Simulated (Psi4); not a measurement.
# BF3 (boron trifluoride) at B3LYP/aug-cc-pVDZ

What is the energy change on altering one bond length of BF3 (boron trifluoride) at B3LYP/aug-cc-pVDZ? 

The results are computed with Psi4 1.11.

2 further runs of the same task are left out: 2 set aside as unsound or not needed.

**What is known from experiment.**

Boron trifluoride is a planar molecule of $D_{3h}$ symmetry. A compiled B–F distance, obtained from electron diffraction and infrared data, is $1.313$ Å [8].

Compiled vibrational fundamentals for the isotopologue $^{10}$BF$_3$ are $888\ \mathrm{cm^{-1}}$ for $\nu_1$ ($A_1'$), $718\ \mathrm{cm^{-1}}$ for $\nu_2$ ($A_2''$), $1505\ \mathrm{cm^{-1}}$ for $\nu_3$ ($E'$) and $482\ \mathrm{cm^{-1}}$ for $\nu_4$ ($E'$) [6]. In absolute terms the boron mass matters most for $\nu_3$, which lies some $50\ \mathrm{cm^{-1}}$ lower in the more abundant $^{11}$BF$_3$, whereas $\nu_1$ leaves the boron atom at rest and is almost unaffected. Compared with a static calculation, vibrational averaging lengthens the bond by a few thousandths of an ångström, and anharmonicity places the fundamentals about 1–2 % below the harmonic wavenumbers.

The compiled enthalpy of formation of the gas from the elements is $-271.082\ \mathrm{kcal\,mol^{-1}}$ at 0 K [1] and $-1135.95 \pm 0.8\ \mathrm{kJ\,mol^{-1}}$ at 298.15 K [2]. The standard molar entropy of the gas at 298.15 K is given as $254.12\ \mathrm{J\,mol^{-1}\,K^{-1}}$ [5].

Compiled ionisation energies from ultraviolet photoelectron spectroscopy cover four bands. The first, assigned to $1a_2'$, has an adiabatic energy of $15.57 \pm 0.02$ eV and a vertical energy of $15.95 \pm 0.02$ eV [4]. In the same order, the values are $16.30 \pm 0.01$ and $16.67 \pm 0.01$ eV for $1e''$, $16.92 \pm 0.01$ and $17.14 \pm 0.01$ eV for $3e'$, and $18.98 \pm 0.01$ and $19.13 \pm 0.02$ eV for $1a_2''$ [4]. The assignment of the first three bands is disputed: another study gives them to $3e'$, $1a_2'$ and $1e''$, in that order [4]. The gap between adiabatic and vertical energies narrows from $0.38$ eV in the first band to $0.15$ eV in the last.

Vacuum-ultraviolet absorption was measured with synchrotron radiation on gas enriched in $^{10}$B, at pressures up to 101 kPa; the uncertainty of $\pm 0.25$ nm on each peak reflects the spectrometer resolution [3]. The absorption in this range is very weak. Peaks occur at $137.88$, $139.41$ and $140.76$ nm in one band, and at $154.56$, $157.37$ and $159.95$ nm in a second [3]. A third band has peaks at $193.97$, $195.59$, $197.04$, $198.62$, $200.16$, $201.70$ and $203.37$ nm, tentatively read as a vibrational series of a transition that changes the molecular symmetry [3]. Neighbouring peaks in this band are about $0.05$ eV apart; if the reading is right, they mark vibronic levels, and no single one gives the vertical excitation energy. At shorter wavelengths, earlier work quoted in the same paper found its longest-wavelength distinctive feature at 95 nm, with a peak cross section of 45 Mb [3].

The compiled average dipole polarizability of the ground state is $3.31 \times 10^{-24}\ \mathrm{cm^3}$ [7]. This is well above the usual electronic polarizability, about $2.4 \times 10^{-24}\ \mathrm{cm^3}$, and is unsuited to comparison with a purely electronic result.

Compiled nuclear magnetic resonance data give a $^{19}$F shift of $-131$ ppm relative to CFCl$_3$, a $^{11}$B shift of $10$ ppm relative to Et$_2$O·BF$_3$, and a one-bond $^{11}$B–$^{19}$F coupling of $15$ Hz [9].

Sources

[1] a printed reference work, on thermochemical data of barium, beryllium, bismuth, boron compounds
[2] a printed reference work, on standard thermochemical values of elements and compounds
[3] "High-resolution, vacuum-ultraviolet absorption spectrum of boron trifluoride" (2014, arXiv:1410.4737)
[4] a printed reference work, on ultraviolet photoelectron ionization energies of small molecules
[5] a printed reference work, on thermodynamic functions of common elements and compounds
[6] a printed reference work, on vibrational frequencies of planar XY3 molecules and ions
[7] a printed reference work, on average electric dipole polarizabilities of molecules
[8] a printed reference work, on gas-phase structures of small inorganic molecules
[9] a printed reference work, on NMR chemical shifts and coupling constants of heteronuclei

The runs below aren't set against these values.

## 1. The system as given

BF3: 4 atoms, total charge 0, spin state singlet. As SMILES, `FB(F)F`. Geometry: relaxed at GFN2-xTB.

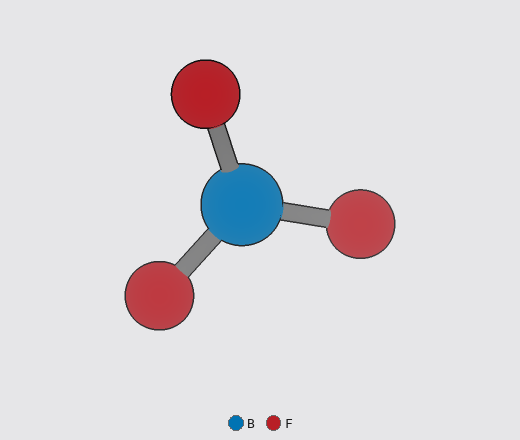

The structure, seen from a chosen angle (boron blue, fluorine red).

## 2. Energy and gradient at B3LYP/aug-cc-pVDZ

Contents of calc.dat:

```
memory 1600 MB

molecule m {
  0 1
  B      0.00020787     0.00007559    -0.00039684
  F      2.45719198    -0.05225093     0.02543571
  F     -1.18342209     2.15383425    -0.03261667
  F     -1.27397776    -2.10164001     0.00757780
  units au
  symmetry c1
  no_reorient
  no_com
}

set {
  basis aug-cc-pVDZ
  reference rks
  puream true
  e_convergence 1e-09
  d_convergence 1e-08
  scf_type pk
  dft_radial_points 99
  dft_spherical_points 590
}

e, wfn = gradient("b3lyp", return_wfn=True)
oeprop(wfn, "MULLIKEN_CHARGES", "MAYER_INDICES", "DIPOLE")
print_variables()
```

Command:

```sh
psi4 -n 1 calc.dat calc.out
```

calc.out:

```text
[...]
  Running in c1 symmetry.
[...]
  Nuclear repulsion =  112.011174070746364
[...]
  Multiplicity = 1
[...]
  Nalpha       = 16
  Nbeta        = 16
[...]
    Number of basis functions: 92
[...]
   @RKS iter   1:  -324.47824182930520   -4.08280e-01   6.69629e-03 DIIS/ADIIS
[...]
   @RKS iter   9:  -324.59404562992933   -1.53477e-12   6.88323e-10 DIIS
[...]
    Orbital Energies [Eh]
    ---------------------
    Doubly Occupied:
       1A    -24.752061     2A    -24.752008     3A    -24.751981
       4A     -6.933875     5A     -1.295313     6A     -1.255197
       7A     -1.255133     8A     -0.625239     9A     -0.589969
      10A     -0.589937    11A     -0.548961    12A     -0.480907
      13A     -0.480894    14A     -0.471549    15A     -0.471507
      16A     -0.438736
[...]
  @RKS Final Energy:  -324.59404562992933
   => Energetics <=
    Nuclear Repulsion Energy =            112.0111740707463639
    One-Electron Energy =                -673.2120890130654516
    Two-Electron Energy =                 265.3394748069165985
    DFT Exchange-Correlation Energy =     -28.7326054945268723
    Empirical Dispersion Energy =           0.0000000000000000
    VV10 Nonlocal Energy =                  0.0000000000000000
    Total Energy =                       -324.5940456299293260
[...]
  -Total Gradient:
     Atom            X                  Y                   Z
    ------   -----------------  -----------------  -----------------
       1        0.000084827713     0.000020663202    -0.000081297957
       2       -0.028418608531     0.000596406045    -0.000265249592
       3        0.013635392554    -0.024926500316     0.000405625292
       4        0.014706707012     0.024309643785    -0.000059192911
[...]
 Multipole Moments:
 ------------------------------------------------------------------------------------
     Multipole            Electronic (a.u.)      Nuclear  (a.u.)        Total (a.u.)
 ------------------------------------------------------------------------------------
 L = 1.  Multiply by 2.5417464519 to convert [e a0] to [Debye]
 Dipole X            :          0.0012282           -0.0008315            0.0003967
 Dipole Y            :          0.0002585           -0.0001323            0.0001262
 Dipole Z            :         -0.0020714            0.0015874           -0.0004841
 Magnitude           :                                                    0.0006385
[...]
  Mulliken Charges: (a.u.)
   Center  Symbol    Alpha    Beta     Spin     Total
       1     B     2.01873  2.01873  0.00000  0.96253
       2     F     4.66039  4.66039  0.00000 -0.32078
       3     F     4.66043  4.66043  0.00000 -0.32086
       4     F     4.66044  4.66044  0.00000 -0.32089
   Total alpha = 16.00000, Total beta = 16.00000, Total charge =  0.00000
  Mayer Bond Indices:
[...]
```

It took 11 s on 1 thread of AMD EPYC 9R45 (Zen 5), shared host; peak memory 0.95 GiB.

## 3. The distorted shape: a single-point energy at B3LYP/aug-cc-pVDZ

Contents of input.in:

```
memory 1600 MB

molecule geom {
  0 1
  B      0.094066    -0.170924     0.002348
  F      1.394246    -0.198614     0.016018
  F     -0.626240     1.139760    -0.017260
  F     -0.580204    -1.283104     0.006568
  units angstrom
  symmetry c1
}

set globals {
  basis aug-cc-pVDZ
  puream true
  e_convergence 1e-09
  d_convergence 1e-08
  scf_type pk
  dft_radial_points 99
  dft_spherical_points 590
}

E, wfn = energy("b3lyp", return_wfn=True)
oeprop(wfn, "WIBERG_LOWDIN_INDICES", "DIPOLE", "LOWDIN_CHARGES")
```

Command:

```sh
psi4 input.in input.out -n 1
```

input.out:

```text
[...]
  Running in c1 symmetry.
[...]
  Nuclear repulsion =  106.939110248323686
[...]
  Multiplicity = 1
[...]
  Nalpha       = 16
  Nbeta        = 16
[...]
    Number of basis functions: 92
[...]
   @RKS iter   1:  -324.46550670954804   -5.44111e-01   6.59017e-03 ADIIS/DIIS
[...]
   @RKS iter  11:  -324.57952958732852   -8.52651e-13   4.90446e-10 DIIS
[...]
    Orbital Energies [Eh]
    ---------------------
    Doubly Occupied:
       1A    -24.772016     2A    -24.771957     3A    -24.728988
       4A     -6.964813     5A     -1.301131     6A     -1.271950
       7A     -1.196412     8A     -0.633958     9A     -0.594753
      10A     -0.566120    11A     -0.547763    12A     -0.487343
      13A     -0.478240    14A     -0.476966    15A     -0.439662
      16A     -0.427172
[...]
  @RKS Final Energy:  -324.57952958732852
   => Energetics <=
    Nuclear Repulsion Energy =            106.9391102483236864
    One-Electron Energy =                -663.1596324417748747
    Two-Electron Energy =                 260.2961039393912301
    DFT Exchange-Correlation Energy =     -28.6551113332685610
    Empirical Dispersion Energy =           0.0000000000000000
    VV10 Nonlocal Energy =                  0.0000000000000000
    Total Energy =                       -324.5795295873285227
[...]
 Multipole Moments:
 ------------------------------------------------------------------------------------
     Multipole            Electronic (a.u.)      Nuclear  (a.u.)        Total (a.u.)
 ------------------------------------------------------------------------------------
 L = 1.  Multiply by 2.5417464519 to convert [e a0] to [Debye]
 Dipole X            :          0.1785519           -0.0107330            0.1678189
 Dipole Y            :         -0.3240278            0.0194219           -0.3046059
 Dipole Z            :          0.0043095           -0.0001953            0.0041141
 Magnitude           :                                                    0.3478001
[...]
```

Wall time 7.5 s (1 thread of AMD EPYC 9R45 (Zen 5), shared host); peak memory 0.92 GiB.

## 4. Results

At B3LYP/aug-cc-pVDZ:

| quantity | value |
| --- | --- |
| first shape: total energy | -324.59405 Eh |
| first shape: dipole moment | 0.00 D |
| first shape: HOMO energy | -11.94 eV |
| first shape: LUMO energy | -0.47 eV |
| first shape: HOMO–LUMO gap | 11.47 eV |
| first shape: largest force on an atom | 1.462 eV/Å |
| distorted shape: total energy | -324.57953 Eh |
| distorted shape: dipole moment | 0.88 D |
| distorted shape: HOMO energy | -11.62 eV |
| distorted shape: LUMO energy | -0.73 eV |
| distorted shape: HOMO–LUMO gap | 10.89 eV |
| energy change with the B1–F3 bond stretched from 1.301 to 1.496 Å | 0.395 eV |

With the B1–F3 bond stretched from 1.301 to 1.496 Å the energy rises by 0.40 eV (9.1 kcal/mol). The first shape isn't relaxed at this level, so the change isn't measured from a minimum. The largest force (first shape) is 1.46 eV/Å: the shape isn't a stationary point for this species at this level. Mulliken charges (first shape) run from -0.32 on F4 to +0.96 on B1; in a basis this large or diffuse they mean little.
